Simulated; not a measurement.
# MnO (Fm-3m): from the listed cell to zero pressure

Where does the pressure of MnO (Fm-3m) vanish?

Computed with an electronic-structure code (DFT PBE+U (U_eff = 3.9 eV on Mn 3d), scalar-relativistic, plane waves, PAW, unless a step's input says otherwise).

6 further runs of the same task are left out: 6 set aside as unsound or not needed.

**Experimental background.**

At room temperature MnO is a largely ionic rock-salt crystal ($Fm\bar{3}m$), in which high-spin $\mathrm{Mn^{2+}}$ and $\mathrm{O^{2-}}$ each have six neighbours of the other kind. Its cubic edge is compiled as $4.4448$ Å at 299 K [2] and $0.4445$ nm [1], and the Mn–O distance as $2.22$ Å [10]. Thermal expansion makes this edge roughly 0.3 % longer than near zero temperature, and zero-point motion adds an expansion of comparable size over a static lattice. The oxide can be deficient in manganese, so the compiled values are not fine tests.

The strength of the ionic bonding shows in a compiled lattice energy of $-39.5$ eV relative to free ions [6]. The formation enthalpy from the elements at 298 K is compiled as $-384.928$ kJ/mol [4] and $-92.07$ kcal/mol [5], which agree to about 0.3 kJ/mol. Compiled elastic constants are, in units of $10^{11}$ dyn/cm², $C_{11}=22.4$, $C_{12}=11.4$ and $C_{44}=7.8$ [3], against $22.3$, $12$ and $7.9$ [6]; $C_{12}$ differs most.

The half-filled $3d$ shell gives a compiled effective paramagnetic moment of $5.95\,\mu_B$ [12], which is not the ordered moment. Antiferromagnetic order sets in at a compiled 117 K [8] or 120 K [9]. According to earlier work quoted in [7], the moments form ferromagnetic sheets parallel to (111), coupled antiferromagnetically, and lie in these sheets along $\langle 11\bar{2}\rangle$. As also reported there from earlier work, this spin structure is incompatible with a purely rhombohedral distortion [7].

The polar lattice modes follow this order. Far-infrared reflectivity from a (100) single-crystal platelet gives three transverse modes at 5 K, the lowest near 264 and the highest near 292 cm⁻¹ [7]. A calculation with disordered moments, or with none, would miss this splitting. In the paramagnetic phase at room temperature the longitudinal mode lies at 556 cm⁻¹; the fits left out a range below it where anharmonic effects are strong [7]. A compiled longitudinal frequency of $14.51$ THz [3] is some 13 % lower, unusual beside infrared results, and doubtful.

The static dielectric constant calculated from the fitted modes is $20.75$ at room temperature and $20.6$ at 5 K, the latter summed over all three modes [7]. The electronic part, $\varepsilon_\infty=4.85$, is an average over 5 to 305 K of fits that scatter between 4.7 and 5.0 without a systematic trend [7]. The square of the compiled refractive index, $2.19$ [13], falls within that scatter.

Commercial MnO has an optical gap of $4.13$ eV by UV-vis spectroscopy [14], somewhat above the roughly 3.6 to 3.8 eV usual for the absorption onset. Electron–hole attraction and lattice vibrations both place an optical gap below the static quasiparticle gap.

For a reference MnO sample, the Mn K edge lies at $6545.7\pm0.5$ eV, read at half the step height of the background function because a broad peak alters the slope at the edge [11].

Sources

[1] a printed reference work, on crystal structures of compound semiconductors and lattice constants
[2] a printed reference work, on lattice parameters of rock-salt type crystals
[3] a printed reference work, on interatomic potentials for metal oxide simulations
[4] a printed reference work, on estimating formation enthalpies of binary complex oxides
[5] a printed reference work, on standard thermochemical properties of inorganic compounds
[6] a printed reference work, on interatomic potentials for ionic metal oxides
[7] "Magnetic-order induced phonon splitting in MnO from far-infrared spectroscopy" (2007, arXiv:0707.0820)
[8] a printed reference work, on antiferromagnetic ordering temperatures of transition metal salts
[9] a printed reference work, on magnetic properties of ferrites and antiferromagnets
[10] a printed reference work, on structure and formation heats of inorganic solids
[11] "Structural and paramagnetic properties of dilute Ga1-xMnxN" (2009, arXiv:0912.4216)
[12] a printed reference work, on antiferromagnetic crystals, Néel temperatures and magnetic moments
[13] a printed reference work, on refractive indices of inorganic crystals for identification
[14] "Efficient Water Splitting Cascade Photoanodes with Ligand‐Engineered MnO Cocatalysts" (2018, doi:10.1002/advs.201800727)

The runs below aren't set against these values.

## (1) The system as given

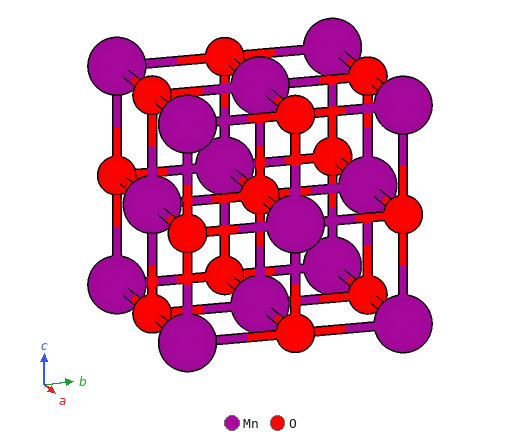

Start, viewed slightly off an axis; manganese purple, oxygen red. Atoms on the faces are drawn again on the opposite ones. The cell drawn here is the conventional one.

Coordinates:

```cif
data_structure
_symmetry_space_group_name_H-M 'Fm-3m'
_symmetry_Int_Tables_number 225
_cell_length_a 4.4460
_cell_length_b 4.4460
_cell_length_c 4.4460
_cell_angle_alpha 90.000
_cell_angle_beta 90.000
_cell_angle_gamma 90.000
_cell_volume 87.88
loop_
_atom_site_label
_atom_site_type_symbol
_atom_site_symmetry_multiplicity
_atom_site_Wyckoff_symbol
_atom_site_fract_x
_atom_site_fract_y
_atom_site_fract_z
_atom_site_occupancy
Mn1 Mn 4 a 0.00000 0.00000 0.00000 1
O1 O 4 b 0.50000 0.00000 0.00000 1
```

The moments start at Mn 5.00 μB.

## (2) First run, at the start cell

input.yaml

```yaml
crystal:
  lattice:
    - [0.0, 2.223, 2.223]
    - [2.223, 0.0, 2.223]
    - [2.223, 2.223, 0.0]
  atoms:
    - { symbol: Mn, position: [0.0, 0.0, 0.0], spin: 5.0 }
    - { symbol: O, position: [0.5, 0.5, 0.5] }
basis:
  ecutwfc: 420
  ecutrho_ratio: 4
kpoints:
  mp_grid: { grid: [5, 5, 5] }
hamiltonian:
  xc: pbe
  hubbard: { sites: [{ species: Mn, l: d, u_eff: 3.9 }] }
scf:
  occupations: { method: gaussian, width: 0.05 }
output:
  forces: true
  stress: true
  eigenvalues: true
  populations: true
  hubbard: { sites: [{ species: Mn, l: d }] }
magnetization:
  spin_polarized: true
```

On the command line:

```bash
$ dft run input.yaml --threads 4 --pin off --max-ram 10240MiB --backend cpu --events-out ev --progress --plain --runs-dir out
```

The program printed:

```text
Warning: RAYON_NUM_THREADS=4 ignored (pool sized by the plan → 4); use --threads N
Mn: projections on atomic orbitals take those of the free atom [Ne] 3s2 3p6 3d5 4s2, of charge +0.00 (hamiltonian.pseudopotentials.projection_atoms); the dataset's partial waves leave at most 9.0e-7 of an orbital's norm unspanned inside its sphere
O: projections on atomic orbitals take those of the free atom [He] 2s2 2p4, of charge +0.00 (hamiltonian.pseudopotentials.projection_atoms); the dataset's partial waves leave at most 1.9e-8 of an orbital's norm unspanned inside its sphere
Engine: dft, x86_64-unknown-linux-gnu
Pseudopotentials: kind: paw
Pseudopotential: Mn, paw, valence charge 15, recommended cutoff 420 eV (normal), Mn.paw
Pseudopotential: O, paw, valence charge 6, recommended cutoff 420 eV (normal), O.paw
Functional definition: PBE
  parameter kappa = 0.804
  parameter beta = 0.06672455060314922
  exchange = pbe_x(kappa = kappa, mu = beta*pi^2/3)
  correlation = pbe_c(beta = beta)
Crystal: 2 atoms, lattice volume = 21.971 Å³
Basis set: ecut = 420 eV, 411 PW (Γ), exchange–correlation on 48×48×48 points (8 copies of the dense FFT grid, shifted against one another)
Bands: 17, of which v1, the nominal top of the filled ones, is band 11 counted from 1 (10 counted from 0)
Symmetry: 48 space group operations
Space group: Fm-3m (ITA 225), of the structure as read, at distance tolerance 2.8e-5 Å
Magnetic group: BNS 225.116 (UNI 1618), of the structure as read, at distance tolerance 2.8e-5 Å
k-points: 10 of 125
Non-local potential: Mn, projectors of the file, l = 0: 3, l = 1: 2, l = 2: 3, l = 3: 1
Non-local potential: O, projectors of the file, l = 0: 2, l = 1: 2, l = 2: 1
PAW form: soft (Blöchl's): semilocal exchange-correlation on the pseudo side does not see the compensation charge
PAW one-centre angular grid: Mn, 590 points (default); XC on 64 Gauss nodes
PAW one-centre angular grid: O, 110 points (default); XC on 64 Gauss nodes
Initial density: superposition of atomic densities (chi_scale 0.1, normalization cell, long waves kept (reshape's long-wave potential 0.00 eV rms))
Starting moments: Σ|m| = 5 μB on 1 of 2 sites
Initial wavefunctions: pseudopotential atomic-orbital guess
Functional: x = pbe(κ = 0.804, μ = 0.2195149727645171), c = pbe(β = 0.06672455060314922)
SCF iter   1: F=—  HF=-4466.238035 eV  |F-HF|=—  |Δ(HF+E_count)|=         —  Δρ=9.52e-2 (↑7.65e-2 ↓9.52e-2)  dr2=4.85e0  dr2_m=9.53e-2  M=5.000 μB ∫|m|=5.000 μB  β_m=1.00  ethr=3.10e-3  ⟨swp⟩=3.5  Hψ=1371  notcnv=0
preconditioner: auto → none  [insulator: Δε(μ)=0.356 eV  Ē_g=14.125 eV  σ=0.050 eV  W_gap=1.00  n_scr=8 (ndim 8)  ℏωp=28.6 eV  f_vac=0.000  D(μ)=0.00/eV (n_scr^D=0)  ε∞_Penn≈5.1]
SCF iter   2: F=—  HF=-4465.507258 eV  |F-HF|=—  |Δ(HF+E_count)|=   7.31e-1  Δρ=2.47e-2 (↑2.47e-2 ↓2.41e-2)  dr2=3.91e-1  dr2_m=2.35e-2  M=5.000 μB ∫|m|=5.000 μB  β_m=1.00  ethr=3.10e-3  ⟨swp⟩=2.9  Hψ=853  notcnv=0  defer=26
SCF iter   3: F=—  HF=-4465.479243 eV  |F-HF|=—  |Δ(HF+E_count)|=   2.80e-2  Δρ=1.16e-2 (↑1.16e-2 ↓1.06e-2)  dr2=6.88e-2  dr2_m=1.32e-3  M=5.000 μB ∫|m|=5.000 μB  β_m=1.00  ethr=1.86e-3  ⟨swp⟩=2.0  Hψ=526  notcnv=0  defer=26
SCF iter   4: F=—  HF=-4465.507704 eV  |F-HF|=—  |Δ(HF+E_count)|=   2.85e-2  Δρ=6.77e-3 (↑6.77e-3 ↓5.38e-3)  dr2=1.10e-2  dr2_m=6.71e-4  M=5.000 μB ∫|m|=5.000 μB  β_m=0.30  ethr=3.28e-4  ⟨swp⟩=2.5  Hψ=524  notcnv=0  defer=26
Mixer restart at iter 4: flushing history
spin-set hold released at iteration 4 (site moments contracting): the magnetisation degrees of freedom join the quasi-Newton model from the next iteration; the mixer history was flushed
SCF iter   5: F=—  HF=-4465.516918 eV  |F-HF|=—  |Δ(HF+E_count)|=   9.21e-3  Δρ=4.50e-3 (↑4.50e-3 ↓3.55e-3)  dr2=5.11e-3  dr2_m=4.30e-4  M=5.000 μB ∫|m|=5.000 μB  β_m=0.64  ethr=5.22e-5  ⟨swp⟩=2.0  Hψ=399  notcnv=0  defer=26
SCF iter   6: F=—  HF=-4465.528709 eV  |F-HF|=—  |Δ(HF+E_count)|=   1.18e-2  Δρ=2.69e-3 (↑2.18e-3 ↓2.69e-3)  dr2=3.89e-3  dr2_m=8.58e-5  M=5.000 μB ∫|m|=5.000 μB  β_m=0.50  ethr=2.44e-5  ⟨swp⟩=2.1  Hψ=617  notcnv=0  defer=26
SCF iter   7: F=—  HF=-4465.527751 eV  |F-HF|=—  |Δ(HF+E_count)|=   9.58e-4  Δρ=8.04e-4 (↑8.04e-4 ↓3.34e-4)  dr2=7.03e-5  dr2_m=5.81e-5  M=5.000 μB ∫|m|=5.000 μB  β_m=0.58  ethr=1.85e-5  ⟨swp⟩=2.0  Hψ=475  notcnv=0  defer=26
SCF iter   8: F=—  HF=-4465.527754 eV  |F-HF|=—  |Δ(HF+E_count)|=   2.83e-6  Δρ=2.38e-4 (↑1.13e-4 ↓2.38e-4)  dr2=2.68e-6  dr2_m=5.87e-6  M=5.000 μB ∫|m|=5.000 μB  β_m=0.64  ethr=3.35e-7  ⟨swp⟩=2.3  Hψ=492  notcnv=0  defer=26
SCF iter   9: F=—  HF=-4465.527754 eV  |F-HF|=—  |Δ(HF+E_count)|=   2.35e-7  Δρ=8.37e-5 (↑8.37e-5 ↓3.53e-5)  dr2=4.35e-7  dr2_m=6.53e-7  M=5.000 μB ∫|m|=5.000 μB  β_m=0.65  ethr=1.28e-8  ⟨swp⟩=2.0  Hψ=506  notcnv=0  defer=26
SCF iter  10: F=-4465.527754 eV  HF=-4465.527754 eV  |F-HF|=5.87e-9  |Δ(HF+E_count)|=   5.72e-9  Δρ=8.83e-6 (↑8.41e-6 ↓8.83e-6)  dr2=2.47e-9  dr2_m=1.44e-8  M=5.000 μB ∫|m|=5.000 μB  ethr=4.76e-10  ⟨swp⟩=6.8  Hψ=1639  notcnv=0
SCF 1 converged in 10 iterations: F = -4465.527754 eV  dr2 = 2.47e-9
SCF converged after 10 iterations
Magnetization: 5.0000 μB (13.0000 up, 8.0000 down)
Absolute magnetization: 5.0000 μB (∫|ρ↑−ρ↓|, with the PAW one-centre terms)
Spin contamination: 0.0046 ħ² per cell (⟨S²⟩ above its minimum at these occupations)
Per-site moments (μB) at R_I (Å): [(4.2769988570736555, 0.9169875), (0.1830621593554251, 0.9169875)]
Free energy (F): -4465.527754 eV
Harris-Foulkes:  -4465.527754 eV  (|F-HF|=5.87e-9)
Internal energy: -4465.527754 eV  (E = F + TS)
E sigma→0 (E₀):  -4465.527754 eV
Entropy (-TS):   -0.000000 eV (-0.000 meV/atom)
Fermi energy:    12.769186 eV
--- Per-component energies (eV) ---
  E_band       = -256.340806
  E_kinetic    = 473.901261
  E_local      = -2231.952780  (includes V_loc(G=0)·N_el)
  E_nonlocal   = 303.746984
  E_hartree    = 894.826028
  E_xc         = -184.671837
  E_vxc        = -235.910991  (∫ρ·V_xc dr)
  E_hubbard    = 0.515444  (on-site DFT+U / exact-exchange correction)
  E_vhub       = -9.215550  (the Hubbard potential's part of the band-sum identity)
  E_paw        = -1466.402751  (= ΣΔE_a)
  E_vpaw       = -346.563471  (= ΣTr[D̂ρ^β])
  E_aug_tail   = 0.002417  (compensation charges beyond the density's cutoff)
  E_ewald      = -2255.492519
  E_smearing   = -0.000000  (= −TS)
  E_closure    = -0.000000  (closes the sum)
  Σ components = -4465.527754   (vs F -4465.527754, Δ=0.00e0)
--- Forces (eV/Å), atoms counted from 1 ---
  atom   1  Mn    -0.00000000     0.00000000     0.00000000
  atom   2  O      0.00000000    -0.00000000     0.00000000
  max |Σ_I F_I| component: 1.19e-29 eV/Å
--- Stress (GPa, compression-positive) ---
        9.298530      -0.000000      -0.000000
       -0.000000       9.298530      -0.000000
        0.000000       0.000000       9.298530
  P = ⅓ Tr σ = 9.2985 GPa (92.985 kbar)
--- Band table (eV; the first three rows and the last of 20) ---
  k-point 0 ↑: bands = ["-68.4620", "-37.1978", "-37.1978", "-37.1978", "-6.5387", "8.0331", "8.0331", "8.0331", "8.5692", "8.5692", "10.0283", "10.0283", "10.0283", "12.9151", "27.2738", "29.5704", "29.5704"]
  k-point 1 ↑: bands = ["-68.4600", "-37.2198", "-37.2007", "-37.2007", "-6.2101", "6.8836", "7.3641", "7.3641", "8.3913", "8.3913", "9.3844", "11.3276", "11.3276", "15.0011", "24.1891", "28.0064", "28.0064"]
  k-point 2 ↑: bands = ["-68.4579", "-37.2549", "-37.2052", "-37.2052", "-5.6135", "4.9926", "6.4357", "6.4357", "8.8532", "8.8532", "9.8517", "12.6021", "12.6021", "16.7597", "21.5125", "25.5484", "25.5484"]
  k-point 9 ↓: bands = ["-63.4061", "-32.3016", "-32.2833", "-32.2666", "-5.0814", "7.4602", "8.4598", "8.8724", "15.9573", "16.8943", "17.1951", "17.5796", "17.9117", "21.4277", "23.1614", "23.7608", "26.9802"]
Occupation matrices written to <dir>
--- Löwdin populations: 2 sites ---
  site symbol       q [e]    m [muB]
     0     Mn     13.7521     4.7489
     1      O      7.1224     0.2292
  spilling = 0.005975 (of n_electrons = 21.000000)
--- Occupation matrices: 1 shell (run DFT+U table (all-electron-ortho-atomic); ε = 2.57e-3) ---
  Mn0 d_3D: site group Oh (m-3m)
  Mn0 d_3D up     Tr n = 4.9858  λ = 0.995 0.995 0.999 0.999 0.999  [2× z2 0.50 (Eg 1.00) Eg(1.00) | 3× xz 0.33 (T2g 1.00) T2g(1.00)]
  Mn0 d_3D dn     Tr n = 0.2688  λ = 0.030 0.030 0.030 0.089 0.089  [3× xz 0.33 (T2g 1.00) T2g(1.00) | 2× z2 0.50 (Eg 1.00) Eg(1.00)]
  Tr n, λ and their labels are of the run-group-symmetrised matrices; stabiliser: 48 of 96 elements of G0×{1,Θ} (closed), max defect 2.5e-15 at τ = 5.4e-4
```

Wall time 1.1 s (4 threads of AMD EPYC 7R43 (Zen 3), shared host); peak memory 0.34 GiB.

This gives: volume 10.985 Å³/atom, pressure 9.30 GPa, gap on the mesh 0.31 eV, moments in the atoms' spheres Mn 4.28; O 0.18 μB.

## (3) The same volume, run 2

Changes to input.yaml since step 2:

```diff
@@ -12,3 +12,3 @@
 kpoints:
-  mp_grid: { grid: [5, 5, 5] }
+  mp_grid: { grid: [12, 12, 12] }
 hamiltonian:
@@ -18,2 +18,3 @@
   occupations: { method: gaussian, width: 0.05 }
+  lower_state_search: "off"
 output:
@@ -26 +27,7 @@
   spin_polarized: true
+checkpoint:
+  read: start.run
+  write: ck
+  compress: false
+  write_wavefunctions: false
+  write_every: 100000
```

start.run holds the state that an earlier run reached from these same starting moments.

On the command line:

```bash
$ dft run input.yaml --threads 4 --pin off --max-ram 10240MiB --backend cpu --events-out ev --progress --plain --runs-dir out
```

The program printed:

```text
Warning: RAYON_NUM_THREADS=4 ignored (pool sized by the plan → 4); use --threads N
Mn: projections on atomic orbitals take those of the free atom [Ne] 3s2 3p6 3d5 4s2, of charge +0.00 (hamiltonian.pseudopotentials.projection_atoms); the dataset's partial waves leave at most 9.0e-7 of an orbital's norm unspanned inside its sphere
O: projections on atomic orbitals take those of the free atom [He] 2s2 2p4, of charge +0.00 (hamiltonian.pseudopotentials.projection_atoms); the dataset's partial waves leave at most 1.9e-8 of an orbital's norm unspanned inside its sphere
[... 9 set-up lines as earlier in the session ...]
Crystal: 2 atoms, lattice volume = 21.971 Å³
Basis set: ecut = 420 eV, 411 PW (Γ), exchange–correlation on 48×48×48 points (8 copies of the dense FFT grid, shifted against one another)
Bands: 17, of which v1, the nominal top of the filled ones, is band 11 counted from 1 (10 counted from 0)
[... 2 set-up lines as earlier in the session ...]
Magnetic group: BNS 225.116 (UNI 1618), of the structure as read, at distance tolerance 2.8e-5 Å
k-points: 72 of 1728
[... 5 set-up lines as earlier in the session ...]
Initial density: read from a saved state, or passed on in memory by an earlier SCF of this step, an earlier step, the calling program or the single point that the run made first
Stability of the state it starts from, as read at its close in the collinear treatment: not read negative (Ritz values of 1 − χ₀K, real part plus size of imaginary part, from 0.91 to 1.0, by its mixing steps under the symmetry group of the SCF that read it); its run was given moments
Starting moments: Σ|m| = 5 μB on 1 of 2 sites; this step starts from the density that it was given
[... 2 set-up lines as earlier in the session ...]
iter 1 solved again at ethr=1.02e-7 eV; its pass at ethr=3.10e-3 eV (dr2=2.15e-5 eV) is discarded
SCF iter   1: F=—  HF=-4465.531509 eV  |F-HF|=—  |Δ(HF+E_count)|=         —  Δρ=2.51e-4 (↑2.51e-4 ↓9.71e-5)  dr2=2.45e-5  dr2_m=1.67e-6  M=5.000 μB ∫|m|=5.000 μB  β_m=0.30  ethr=1.02e-7  ⟨swp⟩=2.1  Hψ=15466  notcnv=0
preconditioner: auto → none  [insulator: Δε(μ)=0.123 eV  Ē_g=14.477 eV  σ=0.050 eV  W_gap=0.87  n_scr=8 (ndim 8)  ℏωp=28.6 eV  f_vac=0.000  D(μ)=0.01/eV (n_scr^D=0)  ε∞_Penn≈4.9]
SCF iter   2: F=—  HF=-4465.531504 eV  |F-HF|=—  |Δ(HF+E_count)|=   5.03e-6  Δρ=1.08e-4 (↑1.08e-4 ↓7.78e-5)  dr2=1.88e-6  dr2_m=1.05e-6  M=5.000 μB ∫|m|=5.000 μB  β_m=0.33  ethr=1.02e-7  ⟨swp⟩=2.1  Hψ=3183  notcnv=0
SCF iter   3: F=—  HF=-4465.531504 eV  |F-HF|=—  |Δ(HF+E_count)|=   4.49e-7  Δρ=6.48e-5 (↑6.48e-5 ↓5.34e-5)  dr2=5.01e-7  dr2_m=5.19e-7  M=5.000 μB ∫|m|=5.000 μB  β_m=0.53  ethr=8.96e-9  ⟨swp⟩=1.7  Hψ=2938  notcnv=0
iter 4 did not close the SCF: its close was put off for a magnetic moment that had not settled (scf_convergence_deferred on its scf_iter line)
SCF iter   4: F=-4465.531505 eV  HF=-4465.531505 eV  |F-HF|=2.49e-8  |Δ(HF+E_count)|=   6.98e-7  Δρ=2.71e-5 (↑2.34e-5 ↓2.71e-5)  dr2=8.69e-8  dr2_m=9.90e-8  M=5.000 μB ∫|m|=5.000 μB  β_m=0.56  ethr=4.76e-10  ⟨swp⟩=2.8  Hψ=7704  notcnv=0
SCF iter   5: F=-4465.531505 eV  HF=-4465.531505 eV  |F-HF|=3.76e-9  |Δ(HF+E_count)|=   8.04e-8  Δρ=7.58e-6 (↑7.58e-6 ↓5.75e-6)  dr2=1.83e-9  dr2_m=8.17e-9  M=5.000 μB ∫|m|=5.000 μB  ethr=4.14e-10  ⟨swp⟩=2.0  Hψ=7522  notcnv=0
SCF 1 converged in 5 iterations: F = -4465.531505 eV  dr2 = 1.83e-9
SCF converged after 5 iterations
Magnetization: 5.0000 μB (13.0000 up, 8.0000 down)
Absolute magnetization: 5.0000 μB (∫|ρ↑−ρ↓|, with the PAW one-centre terms)
Spin contamination: 0.0049 ħ² per cell (⟨S²⟩ above its minimum at these occupations)
Per-site moments (μB) at R_I (Å): [(4.276885978046046, 0.9169875), (0.18178314620939862, 0.9169875)]
Free energy (F): -4465.531505 eV
Harris-Foulkes:  -4465.531505 eV  (|F-HF|=3.76e-9)
Internal energy: -4465.531494 eV  (E = F + TS)
E sigma→0 (E₀):  -4465.531500 eV
Entropy (-TS):   -0.000011 eV (-0.005 meV/atom)
Fermi energy:    12.869549 eV
--- Per-component energies (eV) ---
  E_band       = -256.407959
  E_kinetic    = 473.884529
  E_local      = -2231.853259  (includes V_loc(G=0)·N_el)
  E_nonlocal   = 303.714635
  E_hartree    = 894.750729
  E_xc         = -184.679651
  E_vxc        = -235.921441  (∫ρ·V_xc dr)
  E_hubbard    = 0.516069  (on-site DFT+U / exact-exchange correction)
  E_vhub       = -9.213387  (the Hubbard potential's part of the band-sum identity)
  E_paw        = -1466.374442  (= ΣΔE_a)
  E_vpaw       = -346.521755  (= ΣTr[D̂ρ^β])
  E_aug_tail   = 0.002416  (compensation charges beyond the density's cutoff)
  E_ewald      = -2255.492519
  E_smearing   = -0.000011  (= −TS)
  E_closure    = 0.000000  (closes the sum)
  Σ components = -4465.531505   (vs F -4465.531505, Δ=0.00e0)
--- Forces (eV/Å), atoms counted from 1 ---
  atom   1  Mn    -0.00000000     0.00000000     0.00000000
  atom   2  O      0.00000000    -0.00000000    -0.00000000
  max |Σ_I F_I| component: 1.12e-29 eV/Å
--- Stress (GPa, compression-positive) ---
        9.305880      -0.000000       0.000000
       -0.000000       9.305880      -0.000000
       -0.000000       0.000000       9.305880
  P = ⅓ Tr σ = 9.3059 GPa (93.059 kbar)
--- Band table (eV; the first three rows and the last of 144) ---
  k-point 0 ↑: bands = ["-68.4643", "-37.1999", "-37.1999", "-37.1999", "-6.5430", "8.0313", "8.0313", "8.0313", "8.5682", "8.5682", "10.0238", "10.0238", "10.0238", "12.9118", "27.2701", "29.5683", "29.5683"]
  k-point 1 ↑: bands = ["-68.4639", "-37.2042", "-37.2005", "-37.2005", "-6.4812", "7.8566", "7.9993", "7.9993", "8.3273", "8.3273", "9.7021", "10.3820", "10.3820", "13.4604", "26.4447", "29.3315", "29.3315"]
  k-point 2 ↑: bands = ["-68.4628", "-37.2159", "-37.2020", "-37.2020", "-6.3079", "7.2321", "7.5761", "7.5761", "8.3229", "8.3229", "9.3978", "11.0487", "11.0487", "14.5450", "24.8467", "28.4754", "28.4754"]
  k-point 71 ↓: bands = ["-63.4084", "-32.2954", "-32.2954", "-32.2753", "-5.0331", "8.0270", "8.0270", "8.5694", "16.4116", "16.4116", "17.1199", "17.6817", "17.7818", "22.4429", "23.2446", "23.2446", "25.9610"]
Occupation matrices written to <dir>
--- Löwdin populations: 2 sites ---
  site symbol       q [e]    m [muB]
     0     Mn     13.7524     4.7495
     1      O      7.1217     0.2282
  spilling = 0.005991 (of n_electrons = 21.000000)
--- Occupation matrices: 1 shell (run DFT+U table (all-electron-ortho-atomic); ε = 1.43e-3) ---
  Mn0 d_3D: site group Oh (m-3m)
  Mn0 d_3D up     Tr n = 4.9854  λ = 0.994 0.994 0.999 0.999 0.999  [2× z2 0.50 (Eg 1.00) Eg(1.00) | 3× xz 0.33 (T2g 1.00) T2g(1.00)]
  Mn0 d_3D dn     Tr n = 0.2688  λ = 0.030 0.030 0.030 0.089 0.089  [3× xz 0.33 (T2g 1.00) T2g(1.00) | 2× z2 0.50 (Eg 1.00) Eg(1.00)]
  Tr n, λ and their labels are of the run-group-symmetrised matrices; stabiliser: 48 of 96 elements of G0×{1,Θ} (closed), max defect 2.4e-15 at τ = 3.0e-4
```

Wall time 2.2 s (4 threads of AMD EPYC 7R43 (Zen 3), shared host); peak memory 0.39 GiB.

Read off: volume 10.985 Å³/atom, pressure 9.31 GPa, mesh gap 0.12 eV, moments in the atoms' spheres Mn 4.28; O 0.18 μB.

(Continued in part 2 of 2.)
